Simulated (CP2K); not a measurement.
# triplet C3H2O: levels of theory compared

We compute a comparison of 3 runs (DFTB2, PM3, PM6) of triplet C3H2O. 

The calculation is run with CP2K 2026.2.

8 further runs of the same task are left out: 4 that didn't finish, 4 set aside as unsound or not needed.

**Experimental background.**

Propynal (HC≡C–CHO), free molecule: measured structure, rotational constants and dipole moment

Rotational spectroscopy gives the most precise data. A least-squares fit to Fourier-transform microwave and millimetre-wave lines of the main isotopologue in the gas phase, new lines being combined with literature ones, yields A = 68035.25798 ± 0.00032 MHz, B = 4826.223741 ± 0.000022 MHz and C = 4499.591856 ± 0.000023 MHz (S reduction, Iʳ representation) [2]. An earlier fit tabulated beside it differs by about 1 kHz in A and 0.1 kHz in B and C [2]. The constants belong to the ground vibrational state, and zero-point motion changes them by far more than these uncertainties, so constants computed from an equilibrium geometry need a vibrational correction before comparison.

Electron diffraction on the gas, analysed together with microwave data, gives the individual bond lengths and angles. A reference work lists these thermal-average (r_g) distances from a 1972 study: C≡C 1.211 ± 0.006 Å, C=O 1.214 ± 0.005 Å, C–C 1.4527 ± 0.0023 Å, acetylenic C–H 1.085 ± 0.007 Å and aldehyde C–H 1.130 ± 0.006 Å [1]. The C≡C and C=O lengths differ by less than their uncertainties, whereas the aldehyde C–H bond is clearly longer than the acetylenic one.

The angles from the same study refer to the zero-point average structure: C–C=O is 124.2 ± 0.2°, O=C–H 122.1 ± 0.8° and C≡C–C 178.6 ± 0.3° [1]. The chain is thus slightly bent, with the triple bond anti to C=O [1]. Because distances and angles are averaged differently, they do not form a single consistent geometry.

For the total electric dipole moment, a reference work gives 2.47 D [3], slightly above the usual value of about 2.4 D.

Sources

[1] a printed reference work, on gas-phase structures of small organic molecules
[2] "High Spectral Resolution Observations of Propynal (HCCCHO) towards TMC-1 from the GOTHAM Large Program on the Green Bank Telescope" (2024, arXiv:2409.16435)
[3] a printed reference work, on electric dipole moments of carbon-containing molecules

The runs below aren't set against these values.

### 1 The molecule

C3H2O has 6 atoms, charge 0, and is taken as a triplet. As SMILES of the parent species, `C#CC=O`. The coordinates come from a PBE0-D4/def2-TZVP relaxation. That shape belongs to the parent species and isn't relaxed for this state.

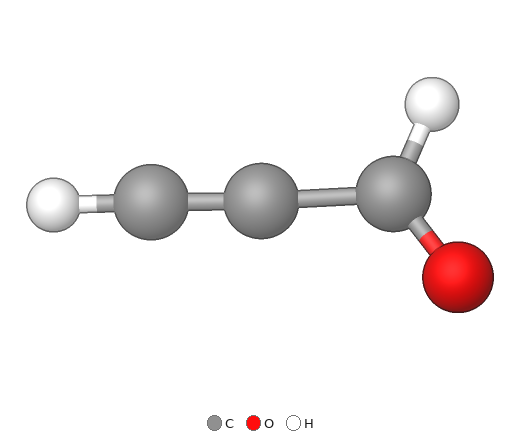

The structure, seen from a chosen angle (carbon grey, oxygen red, hydrogen white).

### 2 A single-point energy at DFTB2 (run 1)

The input, molecule.inp:

```
&FORCE_EVAL
  METHOD QS
  &DFT
    MULTIPLICITY 3
    UKS T
    ! Quickstep
    &QS
      METHOD DFTB
      EPS_DEFAULT 1.0E-10
      &DFTB
        SELF_CONSISTENT T
        &PARAMETER
          PARAM_FILE_PATH DFTB/scc
          PARAM_FILE_NAME scc_parameter
          UFF_FORCE_FIELD uff_table
        &END PARAMETER
      &END DFTB
    &END QS
    ! no periodic images
    &POISSON
      PERIODIC NONE
      POISSON_SOLVER ANALYTIC
    &END POISSON
    ! self-consistent field
    &SCF
      SCF_GUESS ATOMIC
      EPS_SCF 1.0E-07
      MAX_SCF 30
      &OT
        MINIMIZER DIIS
        PRECONDITIONER FULL_SINGLE_INVERSE
      &END OT
      &OUTER_SCF
        EPS_SCF 1.0E-07
        MAX_SCF 5
      &END OUTER_SCF
    &END SCF
    &PRINT
      &MOMENTS
        PERIODIC F
        REFERENCE COM
        MAX_MOMENT 1
      &END MOMENTS
      &MO_CUBES
        NLUMO 1
        NHOMO -1
        WRITE_CUBE F
      &END MO_CUBES
      &HIRSHFELD OFF
      &END HIRSHFELD
    &END PRINT
  &END DFT
  &SUBSYS
    &CELL
      ABC 9.8 11.7 11.1
      PERIODIC NONE
    &END CELL
    &COORD
      C     -0.362100     1.068300    -1.031800
      C     -0.096200     0.205600    -0.238600
      C      0.272800    -0.794900     0.734400
      O     -0.319100    -1.829900     0.889400
      H     -0.613300     1.822400    -1.741500
      H      1.160000    -0.535700     1.342000
    &END COORD
    &TOPOLOGY
      &CENTER_COORDINATES
      &END CENTER_COORDINATES
    &END TOPOLOGY
  &END SUBSYS
&END FORCE_EVAL

&GLOBAL
  PROJECT_NAME molecule
  RUN_TYPE ENERGY
  PRINT_LEVEL MEDIUM
&END GLOBAL
```

Launch:

```
OMP_NUM_THREADS=1 cp2k.psmp molecule.inp > molecule.out
```

What it wrote:

```text
CP2K| version string:                                       CP2K version 2026.2
[...]
 GLOBAL| Method name                                                        CP2K
[...]
 GLOBAL| Run type                                                         ENERGY
[...]
                             - Atoms:                                          6
[...]
                             - Spherical basis functions:                     18
[...]
 Number of electrons:                                                         11
[...]
     1 OT DIIS     0.80E-01    0.0     0.15893170        -6.5253581816 -6.53E+00
[...]
    24 OT DIIS     0.80E-01    0.0     0.00000006        -8.9801465772 -2.88E-12
  *** SCF run converged in    24 steps ***
[...]
 TB_DIPOLE| Moment [Debye]          1.14372287       0.63553699       0.58741984
 TB_DIPOLE| Derivative [a.u.]       0.00000000       0.00000000       0.00000000
 *** WARNING in qs_scf_post_tb.F:608 :: Printing of MO cube files not ***
 *** implemented for TB methods.                                      ***
 ENERGY| Total FORCE_EVAL ( QS ) energy [hartree]             -8.980146577203758
[...]
```

Wall time 1.1 s (1 thread of Arm Neoverse V1, shared host).

### 3 A single-point energy at PM3 (run 2)

The input, molecule.pdb:

```
HETATM    1 C    MOL A   1      -0.362   1.068  -1.032  1.00  0.00           C
HETATM    2 C    MOL A   1      -0.096   0.206  -0.239  1.00  0.00           C
HETATM    3 C    MOL A   1       0.273  -0.795   0.734  1.00  0.00           C
HETATM    4 O    MOL A   1      -0.319  -1.830   0.889  1.00  0.00           O
HETATM    5 H    MOL A   1      -0.613   1.822  -1.742  1.00  0.00           H
HETATM    6 H    MOL A   1       1.160  -0.536   1.342  1.00  0.00           H
END
```

The input, gas.inp:

```
&GLOBAL
   PROJECT_NAME gas
   RUN_TYPE ENERGY
   PRINT_LEVEL MEDIUM
&END GLOBAL
&FORCE_EVAL
   METHOD QUICKSTEP
   &DFT
      CHARGE 0
      MULTIPLICITY 3
      UNRESTRICTED_KOHN_SHAM T
      &QS
         METHOD PM3
         EPS_DEFAULT 1.0E-10
         &SE
            &COULOMB
               CUTOFF [angstrom] 50
               RC_RANGE [angstrom] 0
            &END COULOMB
            &EXCHANGE
               CUTOFF [angstrom] 50
               RC_RANGE [angstrom] 0
            &END EXCHANGE
         &END SE
      &END QS
      &POISSON
         PERIODIC NONE
         POISSON_SOLVER ANALYTIC
      &END POISSON
      &SCF
         SCF_GUESS ATOMIC
         EPS_SCF 1.0E-07
         MAX_SCF 80
         &DIAGONALIZATION
            ALGORITHM STANDARD
         &END DIAGONALIZATION
         &MIXING
            METHOD DIRECT_P_MIXING
            ALPHA 0.4
         &END MIXING
      &END SCF
      &PRINT
         &MOMENTS
            PERIODIC F
            REFERENCE COM
            MAX_MOMENT 1
         &END MOMENTS
         &MO ON
            ENERGIES T
            OCCUPATION_NUMBERS T
            NDIGITS 6
            &EACH
               QS_SCF 0
            &END EACH
            ADD_LAST NUMERIC
         &END MO
         &HIRSHFELD OFF
         &END HIRSHFELD
      &END PRINT
   &END DFT
   &SUBSYS
      &CELL
         ABC [angstrom] 17.8 19.7 19.1
         PERIODIC NONE
      &END CELL
      &TOPOLOGY
         COORD_FILE_NAME molecule.pdb
         COORD_FILE_FORMAT PDB
         CONN_FILE_FORMAT OFF
         &CENTER_COORDINATES
         &END CENTER_COORDINATES
      &END TOPOLOGY
   &END SUBSYS
&END FORCE_EVAL
```

Launch:

```
OMP_NUM_THREADS=1 cp2k.psmp -i gas.inp > gas.out 2>&1
```

What it wrote:

```text
CP2K| version string:                                       CP2K version 2026.2
[...]
 GLOBAL| Method name                                                        CP2K
[...]
 GLOBAL| Run type                                                         ENERGY
[...]
                             - Atoms:                                          6
[...]
                             - Spherical basis functions:                     18
[...]
 Number of electrons:                                                         11
[...]
     1 P_Mix/Diag. 0.40E+00    0.0     0.41028189       -19.4328002167 -1.94E+01
[...]
    34 DIIS/Diag.  0.13E-06    0.0     0.00000009       -24.8145197972 -1.78E-13
  *** SCF run converged in    34 steps ***
  Core-core repulsion energy [eV]:                           1020.77191158811559
  Core Hamiltonian energy [eV]:                             -1058.44221771012599
  Two-electron integral energy [eV]:                        -1275.13423459155592
  Electronic energy [eV]:                                   -1696.00933500590395
  Total energy [eV]:                                         -675.23742341778825
  Atomic reference energy [eV]:                               678.51150829892492
  Heat of formation [kcal/mol]:                                75.50219698917434
[...]
 SE_DIPOLE| Moment [Debye]         -0.77007454      -0.80651604      -0.15026833
 SE_DIPOLE| Derivative [a.u.]       0.00000000       0.00000000       0.00000000
 ENERGY| Total FORCE_EVAL ( QS ) energy [hartree]            -24.814519797202337
[...]
```

Run time: 0.3 s. Hardware: 1 thread of Arm Neoverse V1, shared host.

### 4 A single-point energy at PM6 (run 3)

molecule.pdb is that of step 3.

The input, qs.inp:

```
&GLOBAL
  PROJECT qs
  RUN_TYPE ENERGY
  PRINT_LEVEL MEDIUM
&END GLOBAL
&FORCE_EVAL
  METHOD Quickstep
  &DFT
    CHARGE 0
    MULTIPLICITY 3
    UNRESTRICTED_KOHN_SHAM T
    &QS
      METHOD PM6
      EPS_DEFAULT 1.0E-10
      &SE
        &COULOMB
          CUTOFF [angstrom] 50
          RC_RANGE [angstrom] 0
        &END COULOMB
        &EXCHANGE
          CUTOFF [angstrom] 50
          RC_RANGE [angstrom] 0
        &END EXCHANGE
      &END SE
    &END QS
    &POISSON
      PERIODIC NONE
      POISSON_SOLVER ANALYTIC
    &END POISSON
    &SCF
      SCF_GUESS ATOMIC
      EPS_SCF 1.0E-07
      MAX_SCF 150
      ADDED_MOS 8
      &DIAGONALIZATION
        ALGORITHM STANDARD
      &END DIAGONALIZATION
      &MIXING
        METHOD DIRECT_P_MIXING
        ALPHA 0.4
      &END MIXING
    &END SCF
    &PRINT
      &MOMENTS
        PERIODIC F
        REFERENCE COM
        MAX_MOMENT 1
      &END MOMENTS
      &MO ON
        ENERGIES T
        OCCUPATION_NUMBERS T
        NDIGITS 6
        &EACH
          QS_SCF 0
        &END EACH
        ADD_LAST NUMERIC
      &END MO
      &HIRSHFELD OFF
      &END HIRSHFELD
    &END PRINT
  &END DFT
  &SUBSYS
    &CELL
      ABC [angstrom] 11.8 13.7 13.1
      PERIODIC NONE
    &END CELL
    &TOPOLOGY
      COORD_FILE_NAME molecule.pdb
      COORD_FILE_FORMAT PDB
      CONN_FILE_FORMAT OFF
      &CENTER_COORDINATES
      &END CENTER_COORDINATES
    &END TOPOLOGY
  &END SUBSYS
&END FORCE_EVAL
```

Launch:

```
OMP_NUM_THREADS=1 cp2k.psmp -i qs.inp > qs.out 2>&1
```

What it wrote:

```text
CP2K| version string:                                       CP2K version 2026.2
[...]
 GLOBAL| Method name                                                        CP2K
[...]
 GLOBAL| Run type                                                         ENERGY
[...]
 *** WARNING in qs_environment.F:2210 :: More added MOs requested than     ***
 *** available. The full set of unoccupied MOs will be used. Use           ***
 *** 'ADDED_MOS -1' to always use all available MOs and to get rid of this ***
[...]
                             - Atoms:                                          6
[...]
                             - Spherical basis functions:                     18
[...]
 Number of electrons:                                                         11
[...]
     1 P_Mix/Diag. 0.40E+00    0.0     0.41198162       -19.9343469382 -1.99E+01
[...]
    51 DIIS/Diag.  0.11E-06    0.0     0.00000010       -25.0511934403 -8.53E-14
  *** SCF run converged in    51 steps ***
  Core-core repulsion energy [eV]:                           1040.08439261637022
  Core Hamiltonian energy [eV]:                             -1102.90367416793561
  Two-electron integral energy [eV]:                        -1237.71671843662739
  Electronic energy [eV]:                                   -1721.76203338624941
  Total energy [eV]:                                         -681.67764076987908
  Atomic reference energy [eV]:                               684.55878279892477
  Heat of formation [kcal/mol]:                                66.44071883539033
[...]
 SE_DIPOLE| Moment [Debye]         -0.70902782      -0.37742970      -0.37568976
 SE_DIPOLE| Derivative [a.u.]       0.00000000       0.00000000       0.00000000
 ENERGY| Total FORCE_EVAL ( QS ) energy [hartree]            -25.051193440337876
[...]
```

Run time: 0.36 s. Hardware: 1 thread of Arm Neoverse V1, shared host.

### 5 All runs side by side

```csv
run,level,iteration cap,solver,energy (Eh),dipole moment (D),wall time
1,DFTB2,30,OT,-8.980147,1.43,1.1 s
2,PM3,80,DIAG,-24.814520,1.13,0.3 s
3,PM6,150,DIAG,-25.051193,0.89,0.36 s
```

### 6 Summary of results

| quantity | value |
| --- | --- |
| run 3: total energy | -25.05119 Eh |
| run 3: dipole moment | 0.89 D |
| run 3: HOMO energy (highest over α and β) | -8.45 eV |
| run 3: LUMO energy (lowest over α and β) | -2.22 eV |
| run 3: heat of formation | 66.4 kcal/mol |

In words: The dipole moment (its size) runs from 0.89 D (PM6) to 1.43 D (DFTB2). Some of these are taken from atomic charges alone. Force-field and semi-empirical energies have zeros of their own, so their totals don't compare. All runs together took 1.7 s, the longest 1.1 s.
